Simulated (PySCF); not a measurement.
# One shape, several levels: CH2N2 (SMILES N#CN)

We compute a comparison of 6 runs (HF/STO-3G, HF/3-21G, B2PLYP/def2-TZVP, B3LYP/def2-TZVP, BHLYP/def2-TZVP, CAM-B3LYP/def2-TZVP) of CH2N2. 

The calculation is run with PySCF 2.14.0.

1 further run of the same task is left out (set aside as unsound or not needed).

**Experimental background.**

The gas-phase rotational constants are averages over the 0⁺ and 0⁻ substates of the NH₂ inversion, in Watson's S reduction, with uncertainties of one standard deviation. For the main isotopolog, a refit of earlier rotational and far-infrared lines gives A = 308298.054 ± 0.066, B = 10121.20526 ± 0.00019 and C = 9866.29177 ± 0.00019 MHz, quoted in [1]. Millimetre and submillimetre spectra at room temperature, on samples of natural isotopic composition, give B = 9845.1117 and C = 9604.1886 MHz for H₂¹⁵NCN, and B = 9794.5453 and C = 9555.5977 MHz for H₂NC¹⁵N, all to better than 0.001 MHz [1]. For H₂N¹³CN, where the fit includes earlier lines, B = 10117.0787 ± 0.0009 and C = 9862.3493 ± 0.0011 MHz [1]. Substitution at carbon thus lowers B by only about 4 MHz, against 276 MHz at the amino nitrogen and 327 MHz at the nitrile nitrogen, as expected for a carbon atom close to the centre of mass. A is much less tightly fixed in the ¹⁵N species, at 307820 ± 24 MHz for H₂¹⁵NCN and 308329 ± 24 MHz for H₂NC¹⁵N [1]; the latter agrees with the main isotopolog within about 1.3 standard deviations.

The 0⁺ to 0⁻ tunneling splitting of the main isotopolog is 1486004.28 ± 0.18 MHz, or roughly 50 cm⁻¹, from the same refit [1]. Fits of the rotational spectra give 1460174 ± 120 MHz for H₂¹⁵NCN, 1486116 ± 120 MHz for H₂NC¹⁵N and 1486522 ± 66 MHz for H₂N¹³CN [1]. Among these three heavy-atom substitutions, only that at the amino nitrogen, which takes part directly in the inversion, changes the splitting by more than one per cent. A compiled inversion barrier of 2.03 kcal/mol, from microwave spectroscopy [5], is an old, model-dependent value; later work puts the barrier lower, near 1.4 kcal/mol.

The dipole component along a is 4.25 ± 0.02 D in the 0⁺ state, and that in 0⁻ is equal to it within the uncertainty; a c-type transition moment of 0.91 ± 0.02 D connects the two states (earlier measurements quoted in [1]). A compiled total dipole moment is 4.27 D, with a lower accuracy grade [4].

Compiled values put the first ionisation energy at 10.4 eV [2] and the proton affinity at 805.6 kJ/mol [3]. The zero-point energy of the added bond makes the proton affinity smaller than the bare electronic energy difference, by roughly 30 kJ/mol.

Sources

[1] "Laboratory spectroscopic study of the $^{15}$N isotopomers of cyanamide, H$_2$NCN, and a search for them toward IRAS 16293$-$2422 B" (2019, arXiv:1901.00421)
[2] a printed reference work, on gas-phase proton affinities and ionisation energies
[3] a printed reference work, on gas-phase proton affinities of small molecules
[4] a printed reference work, on gas-phase electric dipole moments of small molecules
[5] a printed reference work, on pyramidal nitrogen inversion barriers and tunneling splittings

The runs below aren't set against these values.

## Step 1: The system as given

CH2N2 has 5 atoms, charge 0, and is taken as a singlet. As SMILES, `N#CN`. Geometry: relaxed at PBE0-D4/def2-TZVP.

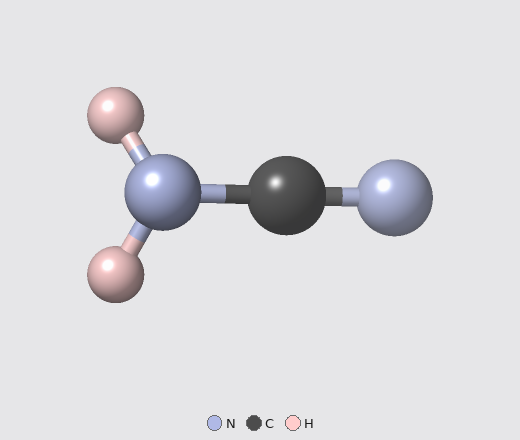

The structure, seen from a chosen angle (nitrogen light blue, carbon dark grey, hydrogen pink).

## Step 2: A single-point energy at HF/STO-3G (run 1)

run.py

```python
from pyscf import gto, scf

mol = gto.M(
    atom='''
N        0.447810      -1.270520       1.345510
C        0.216740      -0.523780       0.496350
N       -0.007960       0.313840      -0.518670
H       -0.900000       0.205110      -0.976640
H        0.243420       1.275350      -0.346570
''',
    charge=0,
    verbose=4,
    max_memory=1860,
    spin=0,
    basis='sto-3g',
)

mf = scf.RHF(mol)
mf.conv_tol = 1e-10
mf.kernel()
if not mf.converged:
    mf = mf.newton().run(mf.mo_coeff, mf.mo_occ)

etot = mf.e_tot
print(f'total energy: {etot:.8f} hartree')
```

Started as:

```console
$ OMP_NUM_THREADS=1 python run.py
```

The program printed:

```text
PySCF version 2.14.0

[... 61 lines left out ...]
converged SCF energy = -145.993821082888
total energy: -145.99382108 hartree
```

Run time: 0.87 s. Hardware: 1 thread of Arm Neoverse N1, shared host; peak memory 0.099 GiB.

## Step 3: The energy at HF/3-21G (run 2)

start.xyz

```xyz
5

N      0.447810    -1.270520     1.345510
C      0.216740    -0.523780     0.496350
N     -0.007960     0.313840    -0.518670
H     -0.900000     0.205110    -0.976640
H      0.243420     1.275350    -0.346570
```

run.py

```python
from pyscf import gto

molecule = gto.M(
    atom='start.xyz',
    verbose=4,
    spin=0,
    max_memory=1860,
    basis='3-21g',
    charge=0,
)

hf = molecule.RHF()
hf.conv_tol = 1e-10
hf.kernel()
if not hf.converged:
    hf = hf.newton().run(hf.mo_coeff, hf.mo_occ)

e_tot = hf.e_tot
print('E = %.10f Eh' % e_tot)
```

Started as:

```console
$ OMP_NUM_THREADS=1 python run.py
```

The program printed:

```text
PySCF version 2.14.0

[... 63 lines left out ...]
converged SCF energy = -147.08089174364
E = -147.0808917436 Eh
```

Run time: 1.1 s. Hardware: 1 thread of Arm Neoverse N1, shared host; peak memory 0.12 GiB.

Runs 3 to 5 aren't shown in full; the table further down has their settings and results.

## Step 4: A single-point energy at CAM-B3LYP/def2-TZVP (run 6)

geometry.xyz

```xyz
5

N      0.447810    -1.270520     1.345510
C      0.216740    -0.523780     0.496350
N     -0.007960     0.313840    -0.518670
H     -0.900000     0.205110    -0.976640
H      0.243420     1.275350    -0.346570
```

calc.py

```python
# N#CN
from pyscf import gto, dft

system = gto.Mole()
system.atom = 'geometry.xyz'
system.spin = 0
system.charge = 0
system.max_memory = 1860
system.basis = 'def2-tzvp'
system.verbose = 4
system.build()

calc0 = dft.RKS(system)
calc0.xc = 'cam-b3lyp'
calc0.conv_tol = 1e-10
calc0.grids.level = 5
calc0.kernel()
if not calc0.converged:
    calc0 = calc0.newton().run(calc0.mo_coeff, calc0.mo_occ)

e_tot = calc0.e_tot
print(f'total energy: {e_tot:.8f} hartree')
```

Started as:

```console
$ OMP_NUM_THREADS=1 python calc.py
```

The program printed:

```text
PySCF version 2.14.0

[... 75 lines left out ...]
converged SCF energy = -148.778854523651
total energy: -148.77885452 hartree
```

It took 34 s on 1 thread of Arm Neoverse N1, shared host; peak memory 0.52 GiB.

## Step 5: The series

```
run                level  frozen core orbitals  integration grid  energy (Eh)  dipole moment (D)  HOMO energy (eV)  LUMO energy (eV)  wall time
  1            HF/STO-3G                     –                 –  -145.993821               3.61             -9.15              9.79     0.87 s
  2             HF/3-21G                     –                 –  -147.080892               4.53            -10.94              6.00      1.1 s
  3     B2PLYP/def2-TZVP                     3                 5  -148.732795               4.71             -9.25              0.98       22 s
  4      B3LYP/def2-TZVP                     –                 5  -148.849679               4.66             -7.78             -0.24       20 s
  5      BHLYP/def2-TZVP                     –                 5  -148.757604               4.71             -9.31              0.72       21 s
  6  CAM-B3LYP/def2-TZVP                     –                 5  -148.778855               4.68             -9.44              0.90       34 s
```

## Step 6: Results

| quantity | value |
| --- | --- |
| run 6: total energy | -148.77885 Eh |
| run 6: dipole moment | 4.68 D |
| run 6: HOMO energy | -9.44 eV |
| run 6: LUMO energy | 0.90 eV |
| run 6: HOMO–LUMO gap | 10.33 eV |

**Reading.** The dipole moment (its size) runs from 3.61 D (HF/STO-3G) to 4.71 D (B2PLYP/def2-TZVP). The two ends differ in method and basis. A double hybrid's value is that of its SCF part. The HOMO–LUMO gap runs from 7.54 eV (B3LYP/def2-TZVP) to 18.95 eV (HF/STO-3G). Totals of different functionals can't be ranked against each other. In run 1 the basis is minimal, so the values are rough. All runs together took 100 s, the longest 34 s.
